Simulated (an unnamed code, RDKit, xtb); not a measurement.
**C2H3N: ranking a sample of isomers**

A sample of isomers of C2H3N is drawn. Aim: find which of them has the lowest free energy at 298.15 K, then its properties. The sample is small against all isomers, and the most stable one of this formula need not be in it.

The funnel: GFN2-xTB relaxations, single points with a density functional, relaxations at PBE-D3(BJ)/def2-SVP, harmonic vibrations, and a last energy at a higher level. All values are calculated.

### 1 Candidates

Isomers were taken from a list of plausible structures; this is a sample, not all of them. That gives 2 candidates.

```
label      SMILES     spin
 c053        CC#N  singlet
 c332  [C-]#[N+]C  singlet
```

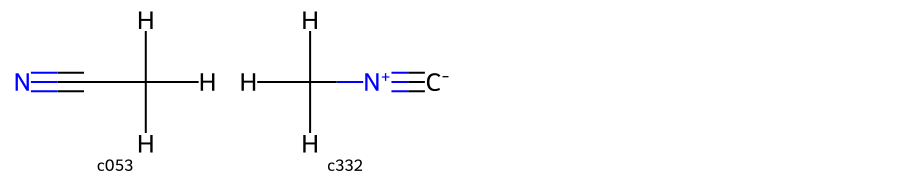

Structural formulas of the candidates.

Candidates are built by distance geometry, with a force field where one applies, in up to four conformers (letters a to d).

### 2 Search with GFN2-xTB

All 2 starts are relaxed the same way. One of them, c053a (taken from a list of plausible isomers, embedded by distance geometry and MMFF94), in full:

start.xyz reads:

```xyz
6
c053a
C     -0.588929     2.127224    -1.172298
C     -1.557986     1.231304    -1.635181
N     -2.334488     0.474736    -2.003775
H     -0.085414     1.804312    -0.274306
H     -0.998708     3.134225    -0.996133
H      0.221924     2.326526    -1.929792
```

The run is started by

```sh
xtb start.xyz --gfn 2 --opt
```

Output (excerpt; [...] marks lines left out):

```text
* xtb version 6.7.1
[...]
          :  # basis functions                  15          :
[...]
          :  # electrons                        16          :
[...]
          :  Hamiltonian                  GFN2-xTB          :
[...]
          :  net charge                          0          :
          :  unpaired electrons                  0          :
[...]
   *** convergence criteria satisfied after 10 iterations ***
[...]
   *** GEOMETRY OPTIMIZATION CONVERGED AFTER 7 ITERATIONS ***
[...]
   *** convergence criteria satisfied after 3 iterations ***
[...]
         ::                     SUMMARY                     ::
         :::::::::::::::::::::::::::::::::::::::::::::::::::::
         :: total energy              -8.688499028617 Eh    ::
         :: gradient norm              0.000680428701 Eh/a0 ::
         :: HOMO-LUMO gap              6.108693610034 eV    ::
         ::.................................................::
         :: SCC energy                -8.867774045396 Eh    ::
         :: -> isotropic ES            0.009865081765 Eh    ::
         :: -> anisotropic ES          0.001490665739 Eh    ::
         :: -> anisotropic XC          0.018447552532 Eh    ::
         :: -> dispersion             -0.001741695388 Eh    ::
         :: repulsion energy           0.179275016779 Eh    ::
         :: add. restraining           0.000000000000 Eh    ::
         :: total charge              -0.000000000000 e     ::
         :::::::::::::::::::::::::::::::::::::::::::::::::::::
[...]
         8        2.0000           -0.4267135             -11.6115 (HOMO)
         9                         -0.2022232              -5.5028 (LUMO)
[...]
     #   Z          covCN         q      C6AA      α(0)
     1   6 C        3.754    -0.106    22.589     6.777
     2   6 C        1.890     0.118    28.199     8.577
     3   7 N        0.911    -0.241    26.284     7.415
     4   1 H        0.925     0.076     2.019     2.222
     5   1 H        0.925     0.076     2.020     2.223
     6   1 H        0.925     0.076     2.019     2.222
[...]
     #   Z sym  total        # sym  WBO       # sym  WBO       # sym  WBO
 ---------------------------------------------------------------------------
     1   6 C    3.995 --     2 C    1.070     5 H    0.954     6 H    0.954
                             4 H    0.953
     2   6 C    3.947 --     3 N    2.850     1 C    1.070
     3   7 N    3.006 --     2 C    2.850
     4   1 H    0.994 --     1 C    0.953
     5   1 H    0.994 --     1 C    0.954
     6   1 H    0.994 --     1 C    0.954
 ---------------------------------------------------------------------------
[...]
molecular dipole:
                 x           y           z       tot (Debye)
 q only:        0.693       0.659       0.321
   full:        1.041       0.991       0.481       3.851
molecular quadrupole (traceless):
[...]
          | TOTAL ENERGY               -8.688499028617 Eh   |
          | GRADIENT NORM               0.000680428701 Eh/α |
          | HOMO-LUMO GAP               6.108693610034 eV   |
           -------------------------------------------------
[...]
```

### 3 What the search left

2 of the 2 relaxations converged. 2 distinct structures remain:

| label | start | SMILES after | spin | energy (kcal/mol) |
| --- | --- | --- | --- | --- |
| c053a | drawn | CC#N | singlet | 0.0 |
| c332a | drawn | [C-]#[N+]C | singlet | 23.6 |

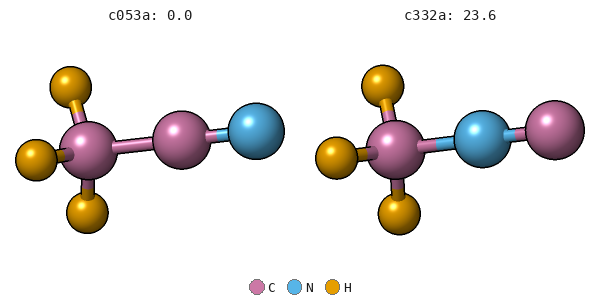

The 2 lowest minima that did not fall apart, with their GFN2-xTB energies in kcal/mol.

### 4 Screening with a density functional

A choice of the minima (the low ones first, two conformers of a pattern at most, up to a cap) and the lowest that fell apart get a single point at r2SCAN-D4/def2-SVP on the tight-binding geometry, and one at HF/STO-3G for comparison. The lowest singlets are also tried as triplets at the same geometry (label ending in t). The first, c053a:

input.yaml reads:

```yaml
crystal:
  periodic: [false, false, false]
  atoms:
    - {symbol: C, position_ang: [-0.555551, 2.168146, -1.180249]}
    - {symbol: C, position_ang: [-1.545264, 1.232844, -1.638739]}
    - {symbol: "N", position_ang: [-2.328311, 0.483277, -2.000384]}
    - {symbol: H, position_ang: [-0.097248, 1.792614, -0.266096]}
    - {symbol: H, position_ang: [-1.027051, 3.129686, -0.980697]}
    - {symbol: H, position_ang: [0.209824, 2.291761, -1.945319]}
basis:
  gaussian:
    orbitals: def2-SVP
hamiltonian:
  xc: r2scan
  dispersion: d4
scf:
  lower_state_search: "off"
```

The run is started by

```sh
dft run input.yaml --threads 4 --pin off --max-ram 8700MiB --events-out events.jsonl --progress --plain --runs-dir runs
```

Output (excerpt; [...] marks lines left out):

```text
Warning: RAYON_NUM_THREADS=4 ignored (pool sized by the plan → 4); use --threads N
Functional definition: r2SCAN
  name "r2SCAN"
[...]
662 factors; their error is unknown
[...]
mean field -3607.34933064 eV, -132.5676427517 hartree, gradient 7.7e-6 eV, S^2 0.000000; 0 other end points of the search recorded, 0 dependent functions left out
reference -3607.34933644 eV, -132.5676429650 hartree; 11, 11 occupied and 46, 46 virtual orbitals, 662 factors
Total energy: -3607.36475977 eV, -132.5682097621 hartree
Checks for a lower state left out: stability, starts, cluster_reference, orbital_swaps, neighbouring_geometries, increment
```

It took 1.4 s on 4 threads of Intel Xeon Platinum 8488C (Sapphire Rapids), shared host.

Relative energies in kcal/mol, each column from its lowest structure that stays in one piece:

```csv
label,SMILES,spin,GFN2-xTB,HF/STO-3G,r2SCAN-D4/def2-SVP
c053a,CC#N,singlet,0.0,0.0,0.0
c332a,[C-]#[N+]C,singlet,23.6,24.2,23.2
c332at,[C-]#[N+]C,triplet,–,–,154.7
c053at,CC#N,triplet,–,–,156.2
```

### 5 Refinement at PBE-D3(BJ)/def2-SVP

3 candidates are relaxed at PBE-D3(BJ)/def2-SVP (chosen among the lowest in one piece, with other spins of them). The first, c053a:

Changes to input.yaml since step 4:

```diff
@@ -5,3 +5,3 @@
     - {symbol: C, position_ang: [-1.545264, 1.232844, -1.638739]}
-    - {symbol: "N", position_ang: [-2.328311, 0.483277, -2.000384]}
+    - {symbol: N, position_ang: [-2.328311, 0.483277, -2.000384]}
     - {symbol: H, position_ang: [-0.097248, 1.792614, -0.266096]}
@@ -13,5 +13,7 @@
 hamiltonian:
-  xc: r2scan
-  dispersion: d4
+  xc: pbe
+  dispersion: d3bj
 scf:
-  lower_state_search: "off"
+  lower_state_search: off
+relax:
+  f_tol: 0.003
```

The run is started by

```sh
dft run input.yaml --threads 4 --pin off --max-ram 8700MiB --events-out events.jsonl --progress --plain --runs-dir runs
```

Output (excerpt; [...] marks lines left out):

```text
Warning: RAYON_NUM_THREADS=4 ignored (pool sized by the plan → 4); use --threads N
[...]
Functional definition: PBE
  name "PBE"
[...]
662 factors; their error is unknown
[...]
mean field -3604.99704684 eV, -132.4811979165 hartree, gradient 9.9e-7 eV, S^2 0.000000; 0 other end points of the search recorded, 0 dependent functions left out
[...]
reference -3604.99707098 eV, -132.4811988036 hartree; 11, 11 occupied and 46, 46 virtual orbitals, 662 factors
relax step   1: F+E_penalty+E_count = -3605.07399482 eV  Δ(F+E_penalty+E_count) = +0.000e0 eV  max|allowed force component| = 2.440e0 eV/Å  Δτ_max = 0.0000 Å  (15 SCF iters, accepted)
[...]
relax step   4: F+E_penalty+E_count = -3605.15281072 eV  Δ(F+E_penalty+E_count) = -2.634e-5 eV  max|allowed force component| = 9.343e-3 eV/Å  Δτ_max = 0.0009 Å  (13 SCF iters, accepted)
[...]
relax step   5: F+E_penalty+E_count = -3605.15282597 eV  Δ(F+E_penalty+E_count) = -1.525e-5 eV  max|allowed force component| = 1.803e-4 eV/Å  Δτ_max = 0.0017 Å  (21 SCF iters, accepted)
Total energy: -3605.15285030 eV, -132.4869235880 hartree
Atom 0 at    -0.555484     2.167338    -1.180128 Å, force     0.000180    -0.000040     0.000133 eV/Å
Atom 1 at    -1.558420     1.216898    -1.644385 Å, force    -0.000066     0.000008    -0.000064 eV/Å
Atom 2 at    -2.363915     0.453431    -2.017232 Å, force    -0.000063     0.000095    -0.000039 eV/Å
Atom 3 at    -0.077297     1.802788    -0.249259 Å, force     0.000142     0.000129     0.000071 eV/Å
Atom 4 at    -1.020397     3.151736    -0.973005 Å, force    -0.000173    -0.000173    -0.000085 eV/Å
Atom 5 at     0.231913     2.306137    -1.947474 Å, force    -0.000020    -0.000020    -0.000016 eV/Å
Dipole moment:     0.532828     0.504967     0.246642 e Å
Checks for a lower state left out: stability, starts, cluster_reference, orbital_swaps, neighbouring_geometries, increment
```

Wall time 1 s (4 threads of Intel Xeon Platinum 8488C (Sapphire Rapids), shared host); peak memory 0.12 GiB.

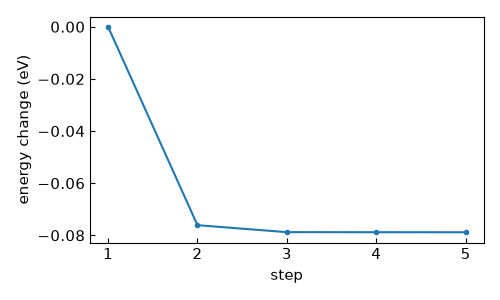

Energy along the run, all evaluated steps.

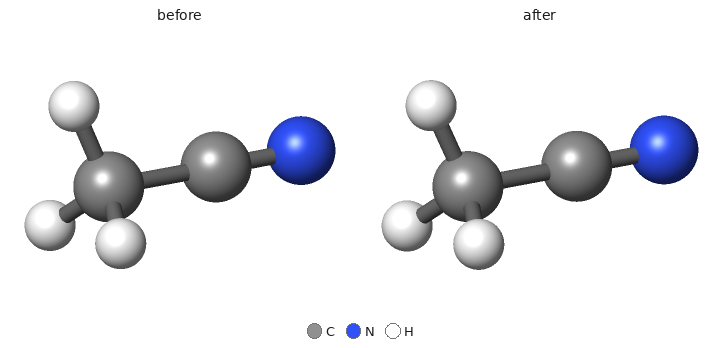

Before and after, at one scale.

After the run. Bond lengths: C1–C2 1.458 Å, C2–N3 1.171 Å, C1–H4 1.108 Å, C1–H5 1.108 Å, C1–H6 1.108 Å. Angles: C1–C2–N3 180.0°, C2–C1–H4 110.5°, C2–C1–H5 110.5°, C2–C1–H6 110.5°, H4–C1–H5 108.4°, H4–C1–H6 108.4°, H5–C1–H6 108.4°.

### 6 The relaxed candidates

```csv
label,spin,r2SCAN-D4/def2-SVP (kcal/mol),"PBE-D3(BJ)/def2-SVP, relaxed (kcal/mol)",time
c053a,singlet,0.0,0.0,1 s
c332a,singlet,23.2,23.7,0.99 s
c332at,triplet,154.7,126.1,15 s
```

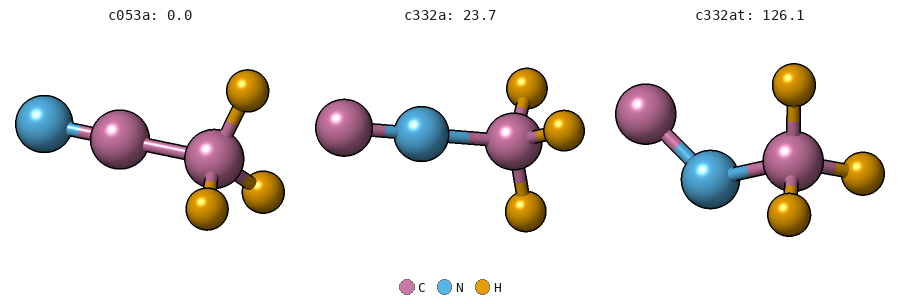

The relaxed structures, with energies at PBE-D3(BJ)/def2-SVP in kcal/mol.

### 7 Are they minima? Harmonic frequencies

The lowest few in one piece go on as finalists. Harmonic vibrations at PBE-D3(BJ)/def2-SVP test each finalist and give the zero-point energy and the thermal terms. The first, c053a:

input.yaml reads:

```yaml
crystal:
  periodic: [false, false, false]
  atoms:
    - symbol: C
      position_ang: [-0.555484, 2.167338, -1.180128]
    - symbol: C
      position_ang: [-1.558420, 1.216898, -1.644385]
    - symbol: "N"
      position_ang: [-2.363915, 0.453431, -2.017232]
    - symbol: H
      position_ang: [-0.077297, 1.802788, -0.249259]
    - symbol: H
      position_ang: [-1.020397, 3.151736, -0.973005]
    - symbol: H
      position_ang: [0.231913, 2.306137, -1.947474]
basis:
  gaussian: {orbitals: def2-SVP}
phonons: {}
scf: {lower_state_search: "off"}
hamiltonian: {xc: {name: PBE}, dispersion: d3bj}
```

The run is started by

```sh
dft run input.yaml --threads 4 --pin off --max-ram 8700MiB --events-out events.jsonl --progress --plain --runs-dir runs
```

Output (excerpt; [...] marks lines left out):

```text
Warning: RAYON_NUM_THREADS=4 ignored (pool sized by the plan → 4); use --threads N
[... 2 set-up lines as earlier in the session ...]
[...]
662 factors; their error is unknown
[...]
mean field -3605.07669493 eV, -132.4841249301 hartree, gradient 3.4e-6 eV, S^2 0.000000; 0 other end points of the search recorded, 0 dependent functions left out
[...]
reference -3605.07671926 eV, -132.4841258241 hartree; 11, 11 occupied and 46, 46 virtual orbitals, 662 factors
[...]
662 factors; their error is unknown
mean field -3605.07654399 eV, -132.4841193828 hartree, gradient 7.9e-7 eV, S^2 0.000000; 0 other end points of the search recorded, 0 dependent functions left out
[...]
reference -3605.07656831 eV, -132.4841202767 hartree; 11, 11 occupied and 46, 46 virtual orbitals, 662 factors
[...]
662 factors; their error is unknown
[...]
reference -3605.07666490 eV, -132.4841238264 hartree; 11, 11 occupied and 46, 46 virtual orbitals, 662 factors
Total energy: -3605.15285029 eV, -132.4869235879 hartree
Atom 0 at    -0.555484     2.167338    -1.180128 Å, force     0.000164    -0.000025     0.000129 eV/Å
Atom 1 at    -1.558420     1.216898    -1.644385 Å, force    -0.000054     0.000012    -0.000054 eV/Å
Atom 2 at    -2.363915     0.453431    -2.017232 Å, force    -0.000074     0.000087    -0.000045 eV/Å
Atom 3 at    -0.077297     1.802788    -0.249259 Å, force     0.000145     0.000125     0.000074 eV/Å
Atom 4 at    -1.020397     3.151736    -0.973005 Å, force    -0.000168    -0.000179    -0.000085 eV/Å
Atom 5 at     0.231913     2.306137    -1.947474 Å, force    -0.000012    -0.000019    -0.000019 eV/Å
Dipole moment:     0.532828     0.504967     0.246642 e Å
Vibrations: 369.68 369.72 937.07 998.60 998.62 1332.83 1390.56 1390.57 2306.88 2985.00 3080.23 3080.23 cm⁻¹, zero-point energy 1.192727 eV
Checks for a lower state left out: stability, starts, cluster_reference, orbital_swaps, neighbouring_geometries, increment
```

Run time: 6 s. Hardware: 4 threads of Intel Xeon Platinum 8488C (Sapphire Rapids), shared host; peak memory 0.14 GiB.

### 8 Zero-point energy and free-energy terms

At 298.15 K and 1 atm, ideal gas, rigid rotor and harmonic oscillator:

```
 label         SMILES     spin  point group  lowest mode (cm⁻¹)  zero-point (kcal/mol)  G − E (kcal/mol)
 c053a           CC#N  singlet          C3v                 370                   27.5              13.1
 c332a     [C-]#[N+]C  singlet          C3v                 287                   27.5              13.0
c332at  [C][N][CH3] ‡  triplet           Cs                 157                   25.9               9.8
```

‡ marks the bonded skeleton alone, with all bonds drawn single: no Lewis structure was assigned that passes a check against the bond lengths.

### 9 The final energy

Single points at CCSD(T)/def2-TZVP on the refined geometries decide the order.

c053a, CCSD(T)/def2-TZVP:

input.yaml reads:

```yaml
crystal:
  periodic: [false, false, false]
  atoms:
    - {symbol: C, position_ang: [-0.555484, 2.167338, -1.180128]}
    - {symbol: C, position_ang: [-1.558420, 1.216898, -1.644385]}
    - {symbol: "N", position_ang: [-2.363915, 0.453431, -2.017232]}
    - {symbol: H, position_ang: [-0.077297, 1.802788, -0.249259]}
    - {symbol: H, position_ang: [-1.020397, 3.151736, -0.973005]}
    - {symbol: H, position_ang: [0.231913, 2.306137, -1.947474]}
basis:
  gaussian:
    orbitals: def2-TZVP
correlation:
  method: ccsd_t
  frozen_orbitals: {"N": 1, C: 1, H: 0}
```

The run is started by

```sh
dft run input.yaml --threads 4 --pin off --max-ram 8700MiB --events-out events.jsonl --progress --plain --runs-dir runs
```

Output (excerpt; [...] marks lines left out):

```text
Warning: RAYON_NUM_THREADS=4 ignored (pool sized by the plan → 4); use --threads N
Functional definition: HF
  name "HF"
[...]
737 factors; integrals over basis functions are off by at most 1.2e-3 eV
[...]
mean field -3591.16180427 eV, -131.9727621299 hartree, gradient 1.3e-6 eV, S^2 0.000000; 0 other end points of the search recorded, 0 dependent functions left out
3 core orbitals not correlated: weight in the atoms' cores, before any rotation towards them, 1.000 or more for the frozen orbitals, at most 0.000 for the correlated occupied ones
reference -3591.16180427 eV, -131.9727621299 hartree; 8, 8 occupied and 100, 100 virtual orbitals, 737 factors
second order -13.87429980 eV of doubles, -0.00000000 eV of singles
cycle   1  -13.73636842 eV  change    1.4e-1 eV  update   9.6e-2
[...]
cycle   9  -14.27823350 eV  change   -5.8e-6 eV  update   7.0e-6
perturbative correction -0.68200437 eV, -0.0250631983 hartree
Total energy: -3606.12204213 eV, -132.5225407311 hartree
```

Run time: 1.9 s. Hardware: 4 threads of Intel Xeon Platinum 8488C (Sapphire Rapids), shared host; peak memory 0.48 GiB.

### 10 c332a at CCSD(T)/def2-TZVP

input.yaml reads:

```yaml
crystal:
  periodic: [false, false, false]
  atoms:
    - {symbol: C, position_ang: [-2.692233, 2.712741, -0.591741]}
    - {symbol: C, position_ang: [-0.505421, 1.638927, -1.497158]}
    - {symbol: "N", position_ang: [-1.694791, 2.222905, -1.004904]}
    - {symbol: H, position_ang: [0.293448, 2.403052, -1.583761]}
    - {symbol: H, position_ang: [-0.678244, 1.195062, -2.498504]}
    - {symbol: H, position_ang: [-0.155376, 0.839409, -0.813185]}
basis:
  gaussian:
    orbitals: def2-TZVP
correlation:
  method: ccsd_t
  frozen_orbitals: {"N": 1, C: 1, H: 0}
```

The run is started by

```sh
dft run input.yaml --threads 4 --pin off --max-ram 8700MiB --events-out events.jsonl --progress --plain --runs-dir runs
```

Output (excerpt; [...] marks lines left out):

```text
Warning: RAYON_NUM_THREADS=4 ignored (pool sized by the plan → 4); use --threads N
[... 2 set-up lines as earlier in the session ...]
[...]
746 factors; integrals over basis functions are off by at most 9.7e-4 eV
[...]
mean field -3590.31524769 eV, -131.9416517495 hartree, gradient 1.9e-6 eV, S^2 0.000000; 0 other end points of the search recorded, 0 dependent functions left out
3 core orbitals not correlated: weight in the atoms' cores, before any rotation towards them, 1.000 or more for the frozen orbitals, at most 0.000 for the correlated occupied ones
reference -3590.31524769 eV, -131.9416517495 hartree; 8, 8 occupied and 100, 100 virtual orbitals, 746 factors
second order -13.52997138 eV of doubles, -0.00000000 eV of singles
cycle   1  -13.55258959 eV  change   -2.3e-2 eV  update   9.7e-2
[...]
cycle  10  -14.07899614 eV  change    1.0e-5 eV  update   3.4e-6
perturbative correction -0.66667885 eV, -0.0244999958 hartree
Total energy: -3605.06092268 eV, -132.4835453103 hartree
```

Wall time 3.9 s (4 threads of Intel Xeon Platinum 8488C (Sapphire Rapids), shared host); peak memory 0.47 GiB.

The reference is strongly spin-contaminated for c332at (⟨S²⟩ 2.38), so the correlated energies there are unreliable.

### 11 Free energies and the winner

Energies in kcal/mol from c053a; G adds the thermal terms to the CCSD(T)/def2-TZVP energy. The columns left of the relaxed level are at the tight-binding geometries.

```csv
label,SMILES,spin,r2SCAN-D4/def2-SVP,PBE-D3(BJ)/def2-SVP,HF/def2-TZVP,MP2/def2-TZVP,CCSD(T)/def2-TZVP,G,share at equilibrium,T1
c053a,CC#N,singlet,0.0,0.0,0.0,0.0,0.0,0.0,100.0 %,0.013
c332a,[C-]#[N+]C,singlet,23.2,23.7,19.5,27.5,24.5,24.4,< 0.1 %,0.015
c332at,[C][N][CH3] ‡,triplet,154.7,126.1,107.6,156.4,134.5,131.2,< 0.1 %,0.067
```

‡ marks the bonded skeleton alone, with all bonds drawn single: no Lewis structure was assigned that passes a check against the bond lengths.

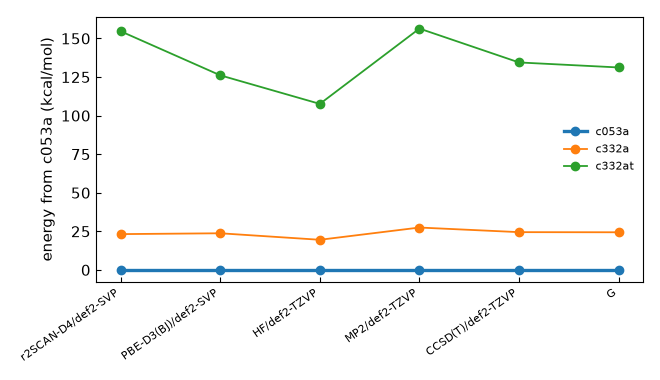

The finalists at each level, measured from c053a.

Lowest found: c053a, `CC#N`, a singlet of point group C3v. Bond lengths: C1–C2 1.458 Å, C2–N3 1.171 Å, C1–H4 1.108 Å, C1–H5 1.108 Å, C1–H6 1.108 Å. Angles: C1–C2–N3 180.0°, C2–C1–H4 110.5°, C2–C1–H5 110.5°, C2–C1–H6 110.5°, H4–C1–H5 108.4°, H4–C1–H6 108.4°, H5–C1–H6 108.4°.

```xyz
6

C    -0.5555    2.1673   -1.1801
C    -1.5584    1.2169   -1.6444
N    -2.3639    0.4534   -2.0172
H    -0.0773    1.8028   -0.2493
H    -1.0204    3.1517   -0.9730
H     0.2319    2.3061   -1.9475
```

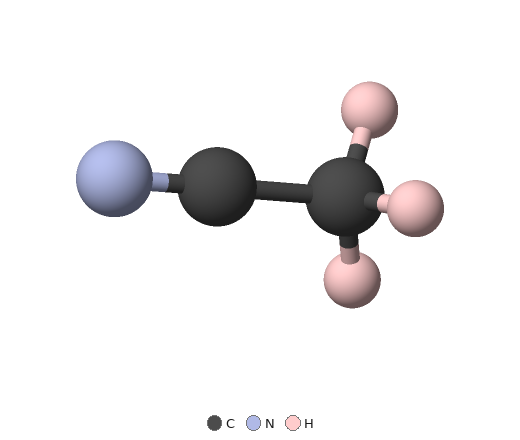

The lowest structure found, seen from a chosen angle (carbon dark grey, nitrogen light blue, hydrogen pink).

### 12 What came out

| quantity | value |
| --- | --- |
| lowest structure found | CC#N, singlet, C3v |
| next finalist | [C-]#[N+]C, singlet, 24.4 kcal/mol higher in G |
| share at equilibrium, among the finalists | 100.0 % |
| funnel | 2 starts, 2 minima at GFN2-xTB, 4 screening runs (2 of them triplets), 3 relaxed, 3 ranked |
| harmonic wavenumbers, lowest and highest (PBE-D3(BJ)/def2-SVP) | 370 and 3080 cm⁻¹ |
| rotational constants, same geometry | 5.173, 0.3034 cm⁻¹ |

`CC#N` comes out lowest. Among the finalists first place is clear (24.4 kcal/mol); structures outside the list aren't covered. r2SCAN-D4/def2-SVP, PBE-D3(BJ)/def2-SVP, HF/def2-TZVP and MP2/def2-TZVP already put its bonding pattern lowest among the structures in one piece. A large T1 diagnostic among the finalists warns that one reference determinant may not suffice. It concerns: the finalist [C][N][CH3] ‡ (triplet). Measured bands beside the harmonic value that lies nearest after scaling by 0.96 (printed unscaled): 920.3 cm⁻¹ (a printed reference work, monograph), calculated 937 cm⁻¹; 1041.8 cm⁻¹ (a printed reference work, monograph), calculated 999 cm⁻¹; 1375 cm⁻¹ (molecule solution; “Electrocatalytic hydrogenation of acetonitrile to ethylamine in acid”, 2024, pmc:11018601), calculated 1391 cm⁻¹. The calculated values lie -4.1 to +1.8 % away; anharmonicity is left out, and bands are matched by nearness alone, so a match can be wrong and a large miss can look smaller than it is. Measured heats of formation are 74 kJ/mol (298.15 K; CRC Handbook of Chemistry and Physics) for c053a and 163.5 kJ/mol (298.15 K; CRC Handbook of Chemistry and Physics) for c332a: a difference of +89.5 kJ/mol, against +102.7 calculated. The search is not exhaustive (a finite list of starts, one conformer a finalist), so a lower isomer can't be ruled out. Only 2 drawn patterns were tried, so whole families of isomers are missing, and the result ranks this sample alone. The lowest isomer need not be the one that is made and kept in a bottle, which depends on barriers.

‡ marks the bonded skeleton alone, with all bonds drawn single: no Lewis structure was assigned that passes a check against the bond lengths.
